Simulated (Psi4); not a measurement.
**C4H4O (furan) at MP3/def2-SVP**

Aim: the vertical ionisation energy of C4H4O (furan) at MP3/def2-SVP, from 2 runs. Input form: a Python script.

Program for the calculation: Psi4 1.11.

3 further runs of the same task are left out: 3 set aside as unsound or not needed.

**What is known from experiment.**

Furan is a planar aromatic ring of four carbon atoms and one oxygen, with C₂ᵥ symmetry. The atoms are numbered from oxygen, so that C2 and C5 are the α carbons and C3 and C4 the β carbons.

A compiled substitution structure from microwave spectroscopy has C–O bonds of 1.362 Å, C2–C3 bonds of 1.361 Å, a C3–C4 bond of 1.431 Å and a C–O–C angle of 106.6° [6]. Substitution lengths contain residual vibrational effects and can differ from equilibrium ones by a few thousandths of an ångström. The C3–C4 bond is clearly the longest in the ring, but the 0.001 Å between C–O and C2–C3 does not settle their order at equilibrium. The electric dipole moment is given in a reference work as 0.66 D [5].

The first ionisation energy is listed in reference works as 8.88 eV [2] and 8.883 eV [3], which are the same to within rounding. A compiled O 1s binding energy from X-ray photoelectron spectroscopy is 539.4 ± 0.2 eV [4].

At the carbon K-edge, the static X-ray absorption spectrum of un-pumped furan gas, taken in transmission with an attosecond high-harmonic source, has a double peak at about 285.6 and 286.5 eV [7]. The two peaks are assigned to C 1s → π* transitions of the two inequivalent kinds of carbon [7]. They are excitation energies, to be compared with core-excited states and not with C 1s ionisation energies. Their separation is about 0.9 eV.

Positrons bind to the molecule with an energy of 52 ± 5 meV, derived from the shift of the C–H stretch resonance in the energy-resolved annihilation spectrum of the gas [1].

Sources

[1] "Positron annihilation and binding in aromatic and other ring molecules" (2023, arXiv:2312.02779)
[2] a printed reference work, on atmospheric pressure photoionization in mass spectrometry
[3] a printed reference work, on ionisation energies and formation enthalpies of molecules
[4] a printed reference work, on core-level binding energies of small gas molecules
[5] a printed reference work, on electric dipole moments of carbon-containing molecules
[6] a printed reference work, on microwave structures of aromatic five-membered ring molecules
[7] "Non-Adiabatic Electronic and Vibrational Ring-Opening Dynamics resolved with Attosecond Core-Level Spectroscopy" (2022, arXiv:2209.04330)

The runs below aren't set against these values.

## (1) The structure to begin with

C4H4O: 9 atoms, total charge 0, spin state singlet. As SMILES, `c1ccoc1`. The shape is that of a PBE0-D4/def2-TZVP optimisation.

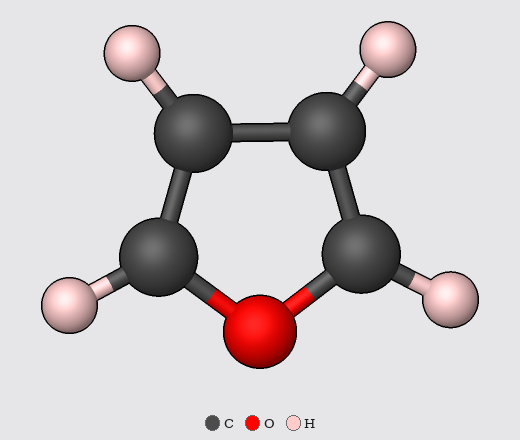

The structure, seen from a chosen angle (carbon dark grey, oxygen red, hydrogen pink).

## (2) A single-point energy at MP3/def2-SVP

calc.py reads:

```python
import psi4

psi4.set_memory(1600000000)
psi4.set_num_threads(1)
psi4.core.set_output_file('output.dat', False)

m = psi4.geometry("""
0 1
C      0.281100     0.977400    -0.084000
C      0.817600    -0.248800    -0.579600
C     -0.000500    -1.224800    -0.122600
O     -1.001000    -0.697400     0.616400
C     -0.817300     0.641100     0.630900
H      0.663600     1.973100    -0.240900
H      1.694300    -0.382300    -1.192800
H     -0.006600    -2.296600    -0.230700
H     -1.542600     1.212000     1.186300
units angstrom
symmetry c1
no_reorient
no_com
""")

psi4.set_options({
    'basis': 'def2-SVP',
    'puream': True,
    'e_convergence': 1e-09,
    'd_convergence': 1e-08,
    'scf_type': 'pk',
    'num_frozen_docc': 5,
    'mp_type': 'conv',
})

E = psi4.energy("mp3")
print(f'mp3 energy: {E:.10f} Eh')
```

Command:

```sh
$ python calc.py
```

output.dat:

```text
[...]
  Running in c1 symmetry.
[...]
  Nuclear repulsion =  161.791643893696119
[...]
  Multiplicity = 1
[...]
  Nalpha       = 18
  Nbeta        = 18
[...]
    Number of basis functions: 90
[...]
   @RHF iter   1:  -228.37393820510329   -2.28971e-01   3.93041e-03 DIIS/ADIIS
[...]
   @RHF iter  12:  -228.45455885801553   -3.24007e-12   3.47963e-09 DIIS
[...]
    Orbital Energies [Eh]
    ---------------------
    Doubly Occupied:
       1A    -20.617206     2A    -11.289505     3A    -11.289453
       4A    -11.231586     5A    -11.230694     6A     -1.452618
       7A     -1.076801     8A     -0.999060     9A     -0.807549
      10A     -0.772626    11A     -0.742618    12A     -0.639230
      13A     -0.612127    14A     -0.578359    15A     -0.569446
      16A     -0.542011    17A     -0.399619    18A     -0.322988
[...]
  @RHF Final Energy:  -228.45455885801553
   => Energetics <=
    Nuclear Repulsion Energy =            161.7916438936961185
    One-Electron Energy =                -630.1454112409239769
    Two-Electron Energy =                 239.8992084892123273
    Total Energy =                       -228.4545588580155311
[...]
 Multipole Moments:
 ------------------------------------------------------------------------------------
     Multipole            Electronic (a.u.)      Nuclear  (a.u.)        Total (a.u.)
 ------------------------------------------------------------------------------------
 L = 1.  Multiply by 2.5417464519 to convert [e a0] to [Debye]
 Dipole X            :         10.6424117          -10.4197609            0.2226508
 Dipole Y            :          8.0961912           -7.9436527            0.1525384
 Dipole Z            :         -6.7905273            6.6542926           -0.1362347
 Magnitude           :                                                    0.3023264
[...]
	SCS-MP2 Total Energy (a.u.)        :  -229.13937679569099
	SOS-MP2 Total Energy (a.u.)        :  -229.12995871877567
[...]
	SOS-PI-MP2 Total Energy (a.u.)     :  -229.18191255421874
[...]
	MP2 Total Energy (a.u.)            :  -229.15821294952158
[...]
	SCS-MP3 Total Energy (a.u.)        :  -229.14469064460724
[...]
	MP3 Total Energy (a.u.)            :  -229.17946834518656
[...]
```

On the terminal:

```text
mp3 energy: -229.1794683452 Eh
```

Run time: 7.8 s. Hardware: 1 thread of Intel Xeon Platinum 8488C (Sapphire Rapids), shared host; peak memory 0.59 GiB.

## (3) The doublet cation at the same level

run.py reads:

```python
import psi4

psi4.set_memory(1600000000)
psi4.set_num_threads(1)
psi4.core.set_output_file('c4h4o.out', False)

molecule = psi4.geometry("""
1 2
C
C 1 1.427241
C 2 1.353038 1 105.97175
O 3 1.351026 2 110.54397 1 0.02045
C 4 1.351125 3 106.97216 2 0.00097
H 1 1.07812 5 126.47466 4 -179.98944
H 2 1.078165 3 126.47256 4 -179.99805
H 3 1.077255 4 116.04578 5 -179.9941
H 5 1.077245 4 116.04029 3 179.99709
units angstrom
symmetry c1
""")

options = {'basis': 'def2-SVP', 'reference': 'uhf', 'puream': True, 'e_convergence': 1e-09, 'd_convergence': 1e-08, 'scf_type': 'pk', 'num_frozen_docc': 5, 'maxiter': 100, 'mp_type': 'conv'}
psi4.set_options(options)

E, wfn = psi4.energy("mp3", return_wfn=True)
print('E =', round(E, 9))
```

Command:

```sh
$ python run.py
```

c4h4o.out:

```text
[...]
  Running in c1 symmetry.
[...]
  Nuclear repulsion =  161.791667065026445
[...]
  Multiplicity = 2
[...]
  Nalpha       = 18
  Nbeta        = 17
[...]
    Number of basis functions: 90
[...]
   @UHF iter   1:  -228.08948064520467    5.54882e-02   3.76620e-03 DIIS/ADIIS
[...]
   @UHF iter  19:  -228.17202261941219   -2.86491e-11   5.80288e-09 DIIS
[...]
   @S^2 Observed:                8.038884165E-01
[...]
    Orbital Energies [Eh]
    ---------------------
    Alpha Occupied:
       1A    -20.868231     2A    -11.587081     3A    -11.587000
       4A    -11.504691     5A    -11.503776     6A     -1.721446
       7A     -1.355289     8A     -1.291967     9A     -1.074987
      10A     -1.041810    11A     -0.998795    12A     -0.913953
      13A     -0.870776    14A     -0.841041    15A     -0.820271
      16A     -0.804917    17A     -0.655999    18A     -0.639344
    Alpha Virtual:
      19A     -0.122307    20A     -0.025740    21A      0.012684
      22A      0.041811    23A      0.048506    24A      0.065408
      25A      0.092407    26A      0.130026    27A      0.199438
[...]
  @UHF Final Energy:  -228.17202261941219
   => Energetics <=
    Nuclear Repulsion Energy =            161.7916670650264450
    One-Electron Energy =                -620.6089531441498366
    Two-Electron Energy =                 230.6452634597112024
    Total Energy =                       -228.1720226194121892
  UHF NO Occupations:
  HONO-2 :   16  A 1.9989842
  HONO-1 :   17  A 1.9754997
[...]
 Multipole Moments:
 ------------------------------------------------------------------------------------
     Multipole            Electronic (a.u.)      Nuclear  (a.u.)        Total (a.u.)
 ------------------------------------------------------------------------------------
 L = 1.  Multiply by 2.5417464519 to convert [e a0] to [Debye]
 Dipole X            :          0.0003412           -0.0003779           -0.0000367
 Dipole Y            :         -1.2560458            1.9087377            0.6526919
 Dipole Z            :          0.0005065           -0.0000064            0.0005000
 Magnitude           :                                                    0.6526921
[...]
	SCS-MP2 Total Energy (a.u.)        :  -228.80852310340515
	SOS-MP2 Total Energy (a.u.)        :  -228.80018986365823
[...]
	SOS-PI-MP2 Total Energy (a.u.)     :  -228.84851042090793
[...]
	MP2 Total Energy (a.u.)            :  -228.82518958289896
[...]
	SCS-MP3 Total Energy (a.u.)        :  -228.81558052814637
[...]
	MP3 Total Energy (a.u.)            :  -228.85341928186389
[...]
```

The script printed:

```text
E = -228.853419282
```

It took 16 s on 1 thread of Intel Xeon Platinum 8488C (Sapphire Rapids), shared host; peak memory 0.62 GiB.

## (4) What came out

At MP3/def2-SVP, 5 core orbitals frozen:

| quantity | value |
| --- | --- |
| singlet C4H4O: total energy | -229.17947 Eh |
| singlet C4H4O: HOMO energy (Hartree–Fock orbitals) | -8.79 eV |
| singlet C4H4O: LUMO energy (Hartree–Fock orbitals) | 4.35 eV |
| singlet C4H4O: HOMO–LUMO gap (Hartree–Fock orbitals) | 13.14 eV |
| singlet C4H4O: correlation energy (5 core orbitals frozen) | -724.9 mEh |
| doublet cation: total energy | -228.85342 Eh |
| doublet cation: HOMO energy (Hartree–Fock orbitals) (highest over α and β) | -17.21 eV |
| doublet cation: LUMO energy (Hartree–Fock orbitals) (lowest over α and β) | -6.71 eV |
| doublet cation: correlation energy (5 core orbitals frozen) | -681.4 mEh |
| doublet cation: ⟨S²⟩ of the reference determinant | 0.804 |
| vertical ionisation energy (to the doublet cation) | 8.872 eV |

In words: Removing an electron at fixed nuclei costs 8.87 eV (856 kJ/mol).
